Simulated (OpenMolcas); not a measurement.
# A workflow on NO2 (nitrogen dioxide)

Aim: the energy (UHF/STO-3G), then the energy (CASSCF(5,5)/STO-3G), then the energy (CASPT2(5,5)/STO-3G), then the energy (SC-NEVPT2(5,5)/STO-3G) of NO2 (nitrogen dioxide). 

Program for the calculation: OpenMolcas 26.06.

1 further run of the same task is left out (set aside as unsound or not needed).

**Experimental background.**

Nitrogen dioxide is a bent molecule. In the gas phase, a compiled structure gives an N–O bond length of 1.188 ± 0.005 Å and an O–N–O angle of 134.10 ± 0.25° [4].

Its compiled enthalpy of formation from the elements, for the ideal gas at 0 K, is 8.59 ± 0.2 kcal/mol [1]. At 298 K, reference works give 34.23 ± 0.5 kJ/mol [2] and 7.93 kcal/mol [3]. The second of these is about 33 kJ/mol, so the two differ by roughly 1 kJ/mol, more than the uncertainty attached to the first. The molar heat capacity of the gas at constant volume is listed as 6.9 cal/(mol K) at room temperature [8].

The first adiabatic ionisation energy is 9.586 ± 0.002 eV [6] and the electron affinity 2.273 eV [7], both compiled values. The gas-phase proton affinity is tabulated as 591.0 kJ/mol [5]. For the oxygen 1s level, a compilation of gas-phase photoelectron data gives a binding energy of 541.3 eV [11].

The permanent electric dipole moment is listed as 0.316 × 10⁻¹⁸ esu cm, and the mean polarisability volume as 30.2 × 10⁻²⁵ cm³ [9].

In the near infrared, the ν₁+3ν₃ combination band of the main isotopologue, ¹⁶O¹⁴N¹⁶O, is centred at 5984.7 cm⁻¹, a value quoted from earlier work [10]. The same band of ¹⁸O¹⁴N¹⁸O was first observed at 5854 cm⁻¹, with a Fourier-transform spectrometer coupled to an optical cavity that lengthens the absorption path [10]. That measurement was made at room temperature on a gas mixture at a total pressure of 8.2 mbar, prepared by oxygen exchange between NO₂ and H₂¹⁸O [10]. Replacing both oxygen atoms thus lowers the band centre by about 131 cm⁻¹. Because of anharmonicity, both centres lie below the corresponding sums of harmonic wavenumbers.

Sources

[1] a printed reference work, on enthalpies of formation of small gas molecules
[2] a printed reference work, on thermodynamic properties of minerals and nitrogen compounds
[3] a printed reference work, on thermochemical properties of nickel, niobium and nitrogen compounds
[4] a printed reference work, on bond lengths and angles of inorganic molecules
[5] a printed reference work, on gas-phase proton affinities and ionisation energies
[6] a printed reference work, on ionisation energies of gas-phase atoms and small molecules
[7] a printed reference work, on electron affinities and ionization of atoms and molecules
[8] a printed reference work, on kinetic theory and specific heats of gases
[9] a printed reference work, on physical properties of adsorbate gases and vapors
[10] "Experimental observation of the ν1+3ν3 combination bands of 16O14N18O and 18O14N18O in the near infrared spectral region" (2024, doi:10.1016/j.heliyon.2024.e24853)
[11] a printed reference work, on core-level binding energies from photoelectron spectroscopy

This is context; the session makes no direct comparison.

### Step 1. The system as given

NO2 has 3 atoms, charge 0, and is taken as a doublet. SMILES: `[O]N=O`. The N2–O3 distance was set to 2.070 Å, away from the relaxed value. At this shape a bond of the SMILES string is far longer than usual.

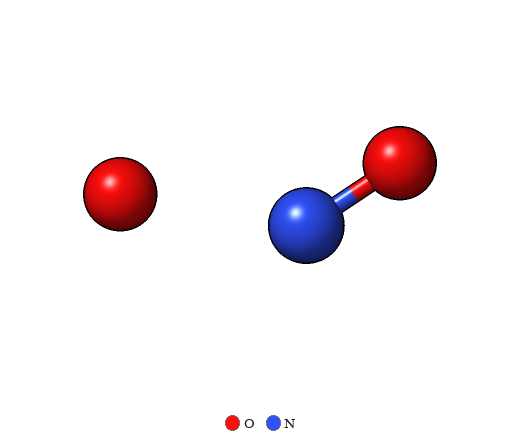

Viewed from a chosen angle; oxygen red, nitrogen blue.

### Step 2. The energy at UHF/STO-3G (run 1)

step1.inp reads:

```
&gateway
  baslib=$CurrDir
  coord
  3
  angstrom
  O       -0.031122      -1.907539      -0.217761
  N       -0.506352      -0.834459      -0.364271
  O        0.055690       1.091300       0.145270
  basis=STO-3G
  group=NoSym

&seward

&scf
  uhf
  spin=2
  scramble=0.25
  prorbitals=1 1
```

The basis set STO-3G is read from a file made from the Basis Set Exchange's data (not shown).

Run with:

```console
$ export MOLCAS_MEM=1860
$ pymolcas step1.inp > step1.log
```

Standard output:

```text
--- Start Module: gateway ---
[...]
--- Stop Module: gateway /rc=_RC_ALL_IS_WELL_ ---
--- Start Module: seward ---
[...]
      Basis functions           15
--- Stop Module: seward /rc=_RC_ALL_IS_WELL_ ---
--- Start Module: scf ---
[...]
       Convergence after  72 Iterations
[...]
::    Total SCF energy                               -201.3326029391
[...]
      Total spin, S                                     1.0161985510
[...]
      Total electronic charge=   23.000000
      Total            charge=   -0.000000
[...]
      Dipole Moment (debye):
      Origin of the operator (angstrom)=   -0.1456   -0.5379   -0.1361
                   X=  1.3432E-01               Y= -3.2125E-01               Z=  3.9752E-02           Total=  3.5046E-01
      Quadrupole Moment (debye*angstrom):
[...]
--- Stop Module: scf /rc=_RC_ALL_IS_WELL_ ---
[...]
```

It took 3.6 s on 1 thread of Intel Xeon Platinum 8488C (Sapphire Rapids), shared host; peak memory 0.37 GiB.

### Step 3. The energy at CASSCF(5,5)/STO-3G (run 2)

step2.inp reads:

```
&GATEWAY
  BasLib
  $CurrDir
  Coord
  3
  angstrom
  O       -0.031122      -1.907539      -0.217761
  N       -0.506352      -0.834459      -0.364271
  O        0.055690       1.091300       0.145270
  Basis
  STO-3G
  Group
  NoSym

&SEWARD

&RASSCF
  FileOrb
  $CurrDir/step1.UnaOrb
  Spin
  2
  Nactel
  5 0 0
  Inactive
  9
  Ras2
  5
  OrbListing
  Nothing
  OrbAppear
  Compact
```

The basis set STO-3G is read from a file made from the Basis Set Exchange's data (not shown).

Run with:

```console
$ export MOLCAS_MEM=1860
$ pymolcas step2.inp > step2.log
```

Standard output:

```text
--- Start Module: gateway ---
[...]
--- Stop Module: gateway /rc=_RC_ALL_IS_WELL_ ---
--- Start Module: seward ---
[...]
      Basis functions           15
--- Stop Module: seward /rc=_RC_ALL_IS_WELL_ ---
--- Start Module: rasscf ---
[...]
      Number of active orbitals                  5
[...]
      Spin quantum number                      0.5
[...]
      Active orbitals                            5
[...]
      Number of CSFs                            75
[...]
      Number of root(s) required                 1
[...]
      Convergence after  9 iterations
[...]
      printout of CI-coefficients larger than  0.05 for root  1
      energy=    -201.385029
      conf/sym  11111     Coeff  Weight
             1  22u00  -0.75128 0.56442
             6  2udu0   0.32979 0.10876
            16  2uud0   0.19071 0.03637
            30  20u20  -0.47004 0.22094
            41  02u02  -0.20073 0.04029
            63  0udu2   0.08838 0.00781
[...]
      Natural orbitals and occupation numbers for root  1
      sym 1:   1.864297   1.368093   1.000064   0.631829   0.135716
      ************************************************************************************************************************
      *                                                    Final results                                                     *
[...]
::    RASSCF root number  1 Total energy:   -201.38502920
[...]
      Total electronic charge=   23.000000
      Total            charge=   -0.000000
[...]
      Dipole Moment (debye):
      Origin of the operator (angstrom)=   -0.1456   -0.5379   -0.1361
                   X=  2.0193E-01               Y= -4.0417E-01               Z=  6.7657E-02           Total=  4.5684E-01
      Quadrupole Moment (debye*angstrom):
[...]
--- Stop Module: rasscf /rc=_RC_ALL_IS_WELL_ ---
[...]
```

It took 2.2 s on 1 thread of Intel Xeon Platinum 8488C (Sapphire Rapids), shared host; peak memory 0.37 GiB.

### Step 4. The energy at CASPT2(5,5)/STO-3G (run 3)

step3.input reads:

```
&GATEWAY
BasLib
$CurrDir
Coord
3
angstrom
O       -0.031122      -1.907539      -0.217761
N       -0.506352      -0.834459      -0.364271
O        0.055690       1.091300       0.145270
Basis
STO-3G
Group
NoSym
&SEWARD
&RASSCF
FileOrb
$CurrDir/step2.RasOrb
Spin
2
Nactel
5 0 0
Inactive
9
Ras2
5
OrbListing
Nothing
OrbAppear
Compact
&CASPT2
Imaginary
0.1
Frozen
3
```

The basis set STO-3G is read from a file made from the Basis Set Exchange's data (not shown).

Run with:

```console
$ export MOLCAS_MEM=1860
$ pymolcas step3.input > step3.log
```

Standard output:

```text
--- Start Module: gateway ---

                                              &GATEWAY

                       available to each process: 1.9 GB of memory, 1 thread

 Basis Set     1 Label: O.STO-3G
 Basis set is read from library:.
 basistype.tbl is not found

 Basis Set     2 Label: N.STO-3G
 Basis set is read from library:.
 basistype.tbl is not found

 Basis Set     3 Label: O.STO-3G
 Basis set is read from library:.
 basistype.tbl is not found

++    Symmetry information:
      ---------------------

                    Character Table for C1

                             E
                    a        1  x, y, xy, Rz, z, xz, Ry, yz, Rx, I
--

++    Basis set information:
      ----------------------

      Basis set label: O.STO-3G.........

[... 116 lines left out ...]
      Nuclear repulsion energy =   50.58018712
[... 84 lines left out ...]
      Note: transformation to natural orbitals
[... 4 lines left out ...]
      conf/sym  11111     Coeff  Weight
[... 13 lines left out ...]
++    Final optimization conditions:
[... 16 lines left out ...]
::    RASSCF root number  1 Total energy:   -201.38502920
[... 57 lines left out ...]
      Natural orbitals for root   1 are written to the RASORB.1 file
[... 53 lines left out ...]
      Imaginary shift                            0.10
[... 11 lines left out ...]
++ CASPT2 computation for group   1

********************************************************************************
 Multi-State initialization phase begins for group   1
--------------------------------------------------------------------------------
********************************************************************************
 Compute H0 matrices for state    1
--------------------------------------------------------------------------------
--------------------------------------------------------------------------------
 H0 matrices have been computed.

********************************************************************************
  CASPT2 EQUATION SOLUTION
--------------------------------------------------------------------------------
 Invalid disk address                    -8
 I/O error in DaFile_checkarg
 Unit =                    45

--- Stop Module: caspt2 /rc=-6 ---

.########################.
.# Non-zero return code #.
.########################.

    Timing: Wall=2.03 User=1.33 System=0.47
```

Wall time 2.4 s (1 thread of Intel Xeon Platinum 8488C (Sapphire Rapids), shared host); peak memory 0.37 GiB.

The program stopped with an error.

### Step 5. A single-point energy at SC-NEVPT2(5,5)/STO-3G (run 4)

step4.inp reads:

```
* NO2 NEVPT2

&GATEWAY
  BasLib
  $CurrDir
  Coord
  3
  angstrom
  O       -0.031122      -1.907539      -0.217761
  N       -0.506352      -0.834459      -0.364271
  O        0.055690       1.091300       0.145270
  Basis
  STO-3G
  Group
  NoSym

&SEWARD

&RASSCF
  FileOrb
  $CurrDir/step2.RasOrb
  Spin
  2
  Nactel
  5 0 0
  Inactive
  9
  Ras2
  5
  OrbListing
  Nothing
  OrbAppear
  Compact

&CASPT2
  SC-NEVPT2
  Frozen
  3
```

The basis set STO-3G is read from a file made from the Basis Set Exchange's data (not shown).

Run with:

```console
$ export MOLCAS_MEM=1860
$ pymolcas step4.inp > step4.log
```

Standard output:

```text
--- Start Module: gateway ---
[...]
--- Stop Module: gateway /rc=_RC_ALL_IS_WELL_ ---
[...]
      Basis functions           15
[...]
--- Start Module: rasscf ---
[...]
      Number of active orbitals                  5
[...]
      Spin quantum number                      0.5
[...]
      Active orbitals                            5
[...]
      Number of CSFs                            75
[...]
      Number of root(s) required                 1
[...]
      Convergence after  4 iterations
[...]
      printout of CI-coefficients larger than  0.05 for root  1
      energy=    -201.385029
      conf/sym  11111     Coeff  Weight
             1  22u00  -0.75128 0.56443
             6  2udu0   0.32978 0.10876
            16  2uud0   0.19070 0.03637
            30  20u20  -0.47004 0.22094
            41  02u02  -0.20073 0.04029
            63  0udu2   0.08838 0.00781
[...]
      Natural orbitals and occupation numbers for root  1
      sym 1:   1.864296   1.368099   1.000064   0.631823   0.135717
      ************************************************************************************************************************
      *                                                    Final results                                                     *
[...]
::    RASSCF root number  1 Total energy:   -201.38502920
[...]
      Total electronic charge=   23.000000
      Total            charge=   -0.000000
[...]
      Dipole Moment (debye):
      Origin of the operator (angstrom)=   -0.1456   -0.5379   -0.1361
                   X=  2.0195E-01               Y= -4.0416E-01               Z=  6.7669E-02           Total=  4.5685E-01
      Quadrupole Moment (debye*angstrom):
[...]
--- Stop Module: rasscf /rc=_RC_ALL_IS_WELL_ ---
--- Start Module: caspt2 ---
[...]
 ###    WARNING: User changed nr of frozen orbitals.                         ###
 ###############################################################################
[...]
      E2 (Variational):          -0.0661337434
[...]
      E2 (Variational):          -0.0657306965
      Total energy:            -201.4507599007
[...]
      Reference weight:           0.97128
[...]
::    SC-NEVPT2 Root  1     Total energy:   -201.45075990
[...]
--- Stop Module: caspt2 /rc=_RC_ALL_IS_WELL_ ---
[...]
```

It took 2.3 s on 1 thread of Intel Xeon Platinum 8488C (Sapphire Rapids), shared host; peak memory 0.37 GiB.

### Step 6. Outcome

| quantity | value |
| --- | --- |
| run 1, UHF/STO-3G: total energy | -201.33260 Eh |
| run 1, UHF/STO-3G: dipole moment | 0.35 D |
| run 1, UHF/STO-3G: HOMO energy (highest over α and β) | -9.08 eV |
| run 1, UHF/STO-3G: LUMO energy (lowest over α and β) | 6.82 eV |
| run 1, UHF/STO-3G: ⟨S²⟩ | 2.049 |
| run 2, CASSCF(5,5)/STO-3G: total energy | -201.38503 Eh |
| run 2, CASSCF(5,5)/STO-3G: dipole moment (CASSCF density) | 0.46 D |
| run 4, SC-NEVPT2(5,5)/STO-3G: total energy | -201.45076 Eh |
| run 4, SC-NEVPT2(5,5)/STO-3G: dipole moment (CASSCF density) | 0.46 D |
| run 3, CASPT2(5,5)/STO-3G | no result (crashed) |

⟨S²⟩ (run 1, UHF/STO-3G) is 2.05 where a pure doublet has 0.75: the reference is spin-contaminated. Mulliken charges (run 1, UHF/STO-3G) run from -0.05 on O1 to +0.06 on N2. 1 of the 4 runs did not end normally.
